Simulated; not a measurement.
# SiC: the cost of one run

Method: DFT r2SCAN, scalar-relativistic, plane waves, PAW.

**1. The structure to begin with**

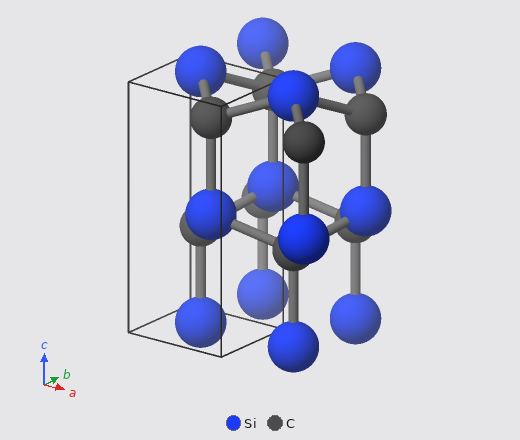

The starting structure, seen slightly off an axis (silicon blue, carbon dark grey). 2×2×1 cells are drawn. Atoms on the faces are drawn again on the opposite ones.

Coordinates:

```cif
data_structure
_symmetry_space_group_name_H-M 'P6_3mc'
_symmetry_Int_Tables_number 186
_cell_length_a 3.0760
_cell_length_b 3.0760
_cell_length_c 5.0480
_cell_angle_alpha 90.000
_cell_angle_beta 90.000
_cell_angle_gamma 120.000
_cell_volume 41.36
loop_
_atom_site_label
_atom_site_type_symbol
_atom_site_symmetry_multiplicity
_atom_site_Wyckoff_symbol
_atom_site_fract_x
_atom_site_fract_y
_atom_site_fract_z
_atom_site_occupancy
Si1 Si 2 b 0.33333 0.66667 0.00000 1
C1 C 2 b 0.33333 0.66667 0.38500 1
```

The structure comes from the Crystallography Open Database.

**2. A first look at the start**

File input.yaml:

```yaml
crystal:
  lattice:
    - [3.0759982064, 0.0, 0.0]
    - [-1.5379991032, 2.6638925888, 0.0]
    - [0.0, 0.0, 5.048]
  atoms:
    - { symbol: Si, position: [0.3333333333, 0.6666666667, 0.0] }
    - { symbol: Si, position: [0.6666666667, 0.3333333333, 0.5] }
    - { symbol: C, position: [0.3333333333, 0.6666666667, 0.385] }
    - { symbol: C, position: [0.6666666667, 0.3333333333, 0.885] }
basis:
  ecutwfc: 300.0
kpoints:
  mp_grid: { grid: [6, 6, 4] }
hamiltonian:
  xc: r2scan
scf:
  occupations: { method: gaussian, width: 0.1 }
output:
  forces: true
  stress: true
  eigenvalues: true
```

Command:

```console
> dft run input.yaml --threads 1 --pin off --max-ram 2560MiB --backend cpu --events-out ev --progress --plain --runs-dir out
```

**Question.** How long does this run take on 1 thread of AMD EPYC (Zen 3), shared host, and how much memory does it need?

About 4 s, with a peak of 0.33 GiB.
